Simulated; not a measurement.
# HO2 (hydroperoxy): levels of theory compared

Wanted: a comparison of 6 runs (UHF/STO-3G, U-revPBE/STO-3G, UBLYP/STO-3G, UHSE06/STO-3G, RPA@PBE/STO-3G, UMP2/STO-3G) of HO2 (hydroperoxy). 

The calculation is run with an electronic-structure code.

50 further runs of the same task are left out: 16 that didn't finish, 34 set aside as unsound or not needed.

**Experimental background.**

Laser magnetic resonance on the gaseous radical gives the rotational constants. An early determination, taken from a reference work, has A = 20.358 ± 0.003 cm⁻¹, B = 1.1179 ± 0.0008 cm⁻¹ and C = 1.0567 ± 0.0005 cm⁻¹ [3].

Matrix-isolation spectroscopy gives the vibrational fundamentals. A reference work lists the O–H stretch at 3414 cm⁻¹, the bend at 1389 cm⁻¹ and the O–O stretch at 1101 cm⁻¹ [8]. Infrared spectra of carbon-doped solid argon at 10 K, irradiated with vacuum-ultraviolet light, show a band at 1388.5 cm⁻¹ that is assigned to HOO and labelled ν₁ [7]. Its position is that of the bend, usually numbered ν₂. The O–H stretch needs the most care in a comparison: a harmonic calculation on the free molecule should lie higher by roughly 250 cm⁻¹, mostly through anharmonicity, with a matrix shift of some 20 cm⁻¹ included.

Electron spectroscopy of the gas gives a vertical ionisation energy of 11.5 eV for the outermost valence shell [1]. Another reference work gives a first ionisation energy of 11.35 ± 0.01 eV [2]. The lower figure is what would be expected of an adiabatic threshold, so the two need not conflict.

Thermochemical compilations give the enthalpy of formation of the gas from the elements. One evaluation has 15.2 kJ/mol at 0 K and 12.3 kJ/mol at 298 K [4]. An older 298 K value of 13.8 ± 3.3 kJ/mol [6] agrees with the latter within its uncertainty, whereas another old value, 22.2 ± 8 kJ/mol [5], is too high. Zero-point motion raises the 0 K enthalpy by roughly 15 kJ/mol over a purely electronic reaction energy, because the radical holds more zero-point energy than the H₂ and O₂ from which it is formed.

Sources

[1] a printed reference work, on molecular photoionization in astrophysics and aeronomy
[2] a printed reference work, on ionisation energies of gas-phase atoms and small molecules
[3] a printed reference work, on laser magnetic resonance spectra of gaseous free radicals
[4] a printed reference work, on gas-phase enthalpies of formation of atmospheric species
[5] a printed reference work, on heats of formation of free radicals
[6] a printed reference work, on standard thermodynamic properties of minerals and gases
[7] "Laboratory experiments on the low temperature formation of carbonaceous grains in the ISM" (2017, arXiv:1710.08445)
[8] a printed reference work, on vibrational frequencies of small inorganic molecules

The runs below aren't set against these values.

**1. The structure to begin with**

HO2 has 3 atoms, charge 0, and is taken as a doublet. As SMILES, `[O]O`. The O2–O1 distance was set to 2.617 Å, away from the relaxed value. At this shape a bond of the SMILES string is far longer than usual.

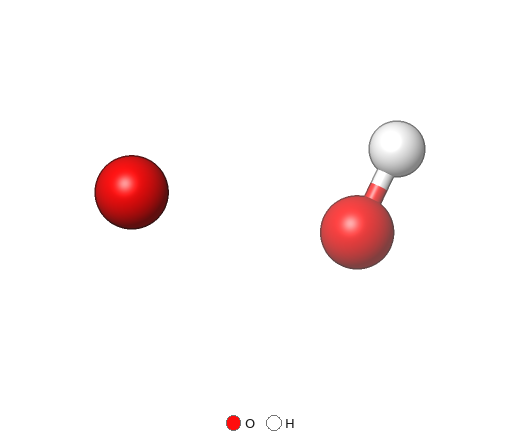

Viewed from a chosen angle; oxygen red, hydrogen white.

**2. A single-point energy at UHF/STO-3G (run 1)**

job.yaml reads:

```yaml
basis:
  gaussian: {orbitals: STO-3G}
crystal:
  periodic: [false, false, false]
  atoms:
    - {symbol: O, position_ang: [-0.465764, 2.243345, -0.004857]}
    - {symbol: O, position_ang: [-0.244540, -0.359400, -0.172440]}
    - {symbol: H, position_ang: [0.599690, -0.582550, 0.261090]}
magnetization: {spin_polarized: true, initial_magnetization: 1}
accuracy: high
hamiltonian: {xc: hf}
```

Started as:

```console
$ dft run job.yaml --threads 1 --pin off --max-ram 3480MiB --events-out events.jsonl --progress --plain --runs-dir runs
```

The program printed:

```text
Warning: RAYON_NUM_THREADS=1 ignored (pool sized by the plan → 1); use --threads N
Functional definition: HF
  name "HF"
  exchange = exact_x
  correlation = 0
160 factors; integrals over basis functions are off by at most 4.0e-8 eV
mean field evaluation 1: about -4019.0455 eV, gradient 2.0e1 eV
mean field evaluation 2: about -4019.0595 eV, gradient 2.0e1 eV
mean field evaluation 4: about -4023.0085 eV, gradient 7.0e0 eV
mean field evaluation 8: about -4023.1710 eV, gradient 1.9e-1 eV
mean field evaluation 16: about -4031.8461 eV, gradient 2.0e-2 eV
mean field evaluation 32: about -4031.8579 eV, gradient 2.4e-3 eV
mean field evaluation 64: about -4030.5533 eV, gradient 4.0e-3 eV
mean field evaluation 96: about -4031.8358 eV, gradient 1.2e-1 eV
mean field evaluation 128: about -4031.8370 eV, gradient 4.2e-2 eV
mean field evaluation 160: about -4031.8417 eV, gradient 1.9e-2 eV
mean field evaluation 192: about -4031.8431 eV, gradient 1.8e-2 eV
mean field evaluation 224: about -4027.8738 eV, gradient 1.4e0 eV
mean field evaluation 256: about -4030.7774 eV, gradient 8.5e0 eV
mean field evaluation 288: about -4031.8510 eV, gradient 2.2e-2 eV
mean field evaluation 320: about -4023.1740 eV, gradient 1.6e-7 eV
mean field evaluation 352: about -4021.9437 eV, gradient 1.5e-2 eV
mean field -4031.85792890 eV, -148.1680459955 hartree, gradient 1.6e-8 eV, S^2 1.750567; 11 other end points of the search recorded, 0 dependent functions left out
reference -4031.85792890 eV, -148.1680459955 hartree; 9, 8 occupied and 2, 3 virtual orbitals, 160 factors
Total energy: -4031.85792890 eV, -148.1680459955 hartree
```

Run time: 0.22 s. Hardware: 1 thread of Arm Neoverse V2, shared host.

**3. The energy at U-revPBE/STO-3G (run 2)**

run.yaml reads:

```yaml
crystal:
  periodic: [false, false, false]
  atoms:
    - symbol: O
      position_ang: [-0.465764, 2.243345, -0.004857]
    - symbol: O
      position_ang: [-0.244540, -0.359400, -0.172440]
    - symbol: H
      position_ang: [0.599690, -0.582550, 0.261090]
basis:
  gaussian:
    orbitals: STO-3G
magnetization:
  spin_polarized: true
  initial_magnetization: 1
hamiltonian:
  xc: {name: revPBE}
accuracy: high
```

Started as:

```console
$ dft run run.yaml --threads 1 --pin off --max-ram 3480MiB --events-out events.jsonl --progress --plain --runs-dir runs
```

The program printed:

```text
Warning: RAYON_NUM_THREADS=1 ignored (pool sized by the plan → 1); use --threads N
Functional definition: revPBE
  name "revPBE"
  parameter kappa = 1.245
  parameter beta = 0.06672455060314922
  exchange = pbe_x(kappa = kappa, mu = beta*pi^2/3)
  correlation = pbe_c(beta = beta)
160 factors; integrals over basis functions are off by at most 4.0e-8 eV
mean field evaluation 1: about -4037.7900 eV, gradient 2.5e1 eV
mean field evaluation 2: about -3972.7457 eV, gradient 4.1e1 eV
mean field evaluation 4: about -4033.9900 eV, gradient 2.5e1 eV
mean field evaluation 8: about -4045.2704 eV, gradient 8.6e-1 eV
mean field evaluation 16: about -4045.3065 eV, gradient 8.9e-4 eV
mean field evaluation 32: about -4045.2955 eV, gradient 7.2e-2 eV
mean field evaluation 64: about -4044.5230 eV, gradient 1.6e-4 eV
mean field evaluation 96: about -4045.3065 eV, gradient 3.3e-4 eV
mean field evaluation 128: about -4045.2761 eV, gradient 9.8e-6 eV
mean field evaluation 160: about -4045.2933 eV, gradient 8.1e-2 eV
mean field evaluation 192: about -4045.3061 eV, gradient 3.3e-2 eV
mean field evaluation 224: about -4045.2894 eV, gradient 1.2e-1 eV
mean field -4045.30647381 eV, -148.6622709055 hartree, gradient 5.0e-8 eV, S^2 1.722094; 18 other end points of the search recorded, 0 dependent functions left out
reference -4045.30647527 eV, -148.6622709590 hartree; 9, 8 occupied and 2, 3 virtual orbitals, 160 factors
Total energy: -4045.30647527 eV, -148.6622709590 hartree
```

It took 11 s on 1 thread of Arm Neoverse V2, shared host; peak memory 0.094 GiB.

**4. A single-point energy at UBLYP/STO-3G (run 3)**

job.yaml reads:

```yaml
crystal:
  periodic: [false, false, false]
  atoms:
    - {symbol: O, position_ang: [-0.465764, 2.243345, -0.004857]}
    - {symbol: O, position_ang: [-0.244540, -0.359400, -0.172440]}
    - {symbol: H, position_ang: [0.599690, -0.582550, 0.261090]}
basis:
  gaussian:
    orbitals: STO-3G
magnetization:
  spin_polarized: true
  initial_magnetization: 1
hamiltonian:
  xc: {name: BLYP}
accuracy: high
```

Started as:

```console
$ dft run job.yaml --threads 1 --pin off --max-ram 3480MiB --events-out events.jsonl --progress --plain --runs-dir runs
```

The program printed:

```text
Warning: RAYON_NUM_THREADS=1 ignored (pool sized by the plan → 1); use --threads N
Functional definition: BLYP
  name "BLYP"
  parameter beta = 0.0042
  parameter a = 0.04918
  parameter b = 0.132
  parameter c = 0.2533
  parameter d = 0.349
  exchange = b88_x(beta = beta)
  correlation = lyp_c(a = a, b = b, c = c, d = d)
160 factors; integrals over basis functions are off by at most 4.0e-8 eV
mean field evaluation 1: about -4037.5094 eV, gradient 2.5e1 eV
mean field evaluation 2: about -3972.0768 eV, gradient 4.1e1 eV
mean field evaluation 4: about -4032.8670 eV, gradient 2.5e1 eV
mean field evaluation 8: about -4044.6845 eV, gradient 7.3e-1 eV
mean field evaluation 16: about -4044.7118 eV, gradient 1.5e-6 eV
mean field evaluation 32: about -4044.7121 eV, gradient 1.7e-4 eV
mean field evaluation 64: about -4044.7118 eV, gradient 3.4e-2 eV
mean field evaluation 96: about -4043.9980 eV, gradient 6.3e-2 eV
mean field evaluation 128: about -4043.5819 eV, gradient 4.0e0 eV
mean field evaluation 160: about -4044.6921 eV, gradient 3.1e-8 eV
mean field evaluation 192: about -4044.7118 eV, gradient 1.5e-8 eV
mean field evaluation 224: about -4044.6927 eV, gradient 2.1e-2 eV
mean field evaluation 256: about -4044.6797 eV, gradient 6.3e-3 eV
mean field evaluation 288: about -4043.9643 eV, gradient 1.6e-1 eV
mean field evaluation 320: about -4044.0062 eV, gradient 4.3e-2 eV
mean field evaluation 352: about -4044.6782 eV, gradient 3.0e-1 eV
mean field evaluation 384: about -4044.7084 eV, gradient 4.2e-2 eV
mean field -4044.71208637 eV, -148.6404275696 hartree, gradient 7.0e-9 eV, S^2 1.718206; 24 other end points of the search recorded, 0 dependent functions left out
reference -4044.71211248 eV, -148.6404285293 hartree; 9, 8 occupied and 2, 3 virtual orbitals, 160 factors
Total energy: -4044.71211248 eV, -148.6404285293 hartree
```

Wall time 20 s (1 thread of Arm Neoverse V2, shared host); peak memory 0.093 GiB.

Runs 4 to 5 aren't shown in full; the table further down has their settings and results.

**5. A single-point energy at UMP2/STO-3G (run 6)**

input.yaml reads:

```yaml
crystal:
  periodic: [false, false, false]
  atoms:
    - {symbol: O, position_ang: [-0.465764, 2.243345, -0.004857]}
    - {symbol: O, position_ang: [-0.244540, -0.359400, -0.172440]}
    - {symbol: H, position_ang: [0.599690, -0.582550, 0.261090]}
basis:
  gaussian:
    orbitals: STO-3G
total_charge: 0
accuracy: high
correlation:
  method: mp2
  frozen_orbitals: {H: 0, O: 1}
magnetization:
  spin_polarized: true
  initial_magnetization: 1
```

Started as:

```console
$ dft run input.yaml --threads 1 --pin off --max-ram 3480MiB --events-out events.jsonl --progress --plain --runs-dir runs
```

The program printed:

```text
Warning: RAYON_NUM_THREADS=1 ignored (pool sized by the plan → 1); use --threads N
[... 4 set-up lines as earlier in the session ...]
160 factors; integrals over basis functions are off by at most 4.0e-8 eV
mean field evaluation 1: about -4019.0455 eV, gradient 2.0e1 eV
mean field evaluation 2: about -4019.0595 eV, gradient 2.0e1 eV
mean field evaluation 4: about -4023.0085 eV, gradient 7.0e0 eV
mean field evaluation 8: about -4023.1710 eV, gradient 1.9e-1 eV
mean field evaluation 16: about -4031.8461 eV, gradient 2.0e-2 eV
mean field evaluation 32: about -4031.8579 eV, gradient 2.4e-3 eV
mean field evaluation 64: about -4030.5533 eV, gradient 4.0e-3 eV
mean field evaluation 96: about -4031.8577 eV, gradient 1.3e-2 eV
mean field evaluation 128: about -4031.8579 eV, gradient 5.0e-3 eV
mean field evaluation 160: about -4031.8461 eV, gradient 1.2e-5 eV
mean field evaluation 192: about -4027.9450 eV, gradient 1.9e0 eV
mean field evaluation 224: about -4031.8391 eV, gradient 5.8e-6 eV
mean field evaluation 256: about -4023.1746 eV, gradient 2.2e-1 eV
mean field evaluation 288: about -4031.8615 eV, gradient 2.5e-4 eV
mean field -4031.85792890 eV, -148.1680459955 hartree, gradient 1.6e-8 eV, S^2 1.750567; 22 other end points of the search recorded, 0 dependent functions left out
2 core orbitals not correlated: weight in the atoms' cores, before any rotation towards them, 1.000 or more for the frozen orbitals, at most 0.000 for the correlated occupied ones
reference -4031.85792890 eV, -148.1680459955 hartree; 7, 6 occupied and 2, 3 virtual orbitals, 160 factors
second order -0.43584913 eV of doubles, -0.00000000 eV of singles
Total energy: -4032.29377802 eV, -148.1840631554 hartree
```

It took 0.26 s on 1 thread of Arm Neoverse V2, shared host.

**6. Overview of the runs**

| run | level | frozen core orbitals | energy (Eh) | ⟨S²⟩ | wall time |
| --- | --- | --- | --- | --- | --- |
| 1 | UHF/STO-3G | – | -148.168046 | 1.751 | 0.22 s |
| 2 | U-revPBE/STO-3G | – | -148.662271 | 1.722 | 11 s |
| 3 | UBLYP/STO-3G | – | -148.640429 | 1.718 | 20 s |
| 4 | UHSE06/STO-3G | – | -148.567768 | 1.738 | 5.4 s |
| 5 | RPA@PBE/STO-3G | 2 | -148.250954 | 1.723 | 20 s |
| 6 | UMP2/STO-3G | 2 | -148.184063 | 1.751 | 0.26 s |

**7. What came out**

| quantity | value |
| --- | --- |
| run 6: total energy | -148.18406 Eh |
| run 6: correlation energy (2 core orbitals frozen) | -16.0 mEh |
| run 6: ⟨S²⟩ of the reference determinant | 1.751 |

**Reading.** Totals of different functionals can't be ranked against each other. In runs 1, 2, 3, 4, 5, 6 the basis is minimal, so the values are rough. Spin contamination of the reference: run 1 ⟨S²⟩ = 1.75, run 6 ⟨S²⟩ = 1.75, run 4 ⟨S²⟩ = 1.74, run 5 ⟨S²⟩ = 1.72, run 2 ⟨S²⟩ = 1.72, run 3 ⟨S²⟩ = 1.72. Where it is this large, the reference is a mixture of spin states, and values that rest on it are in doubt. All runs together took 56 s, the longest 20 s.
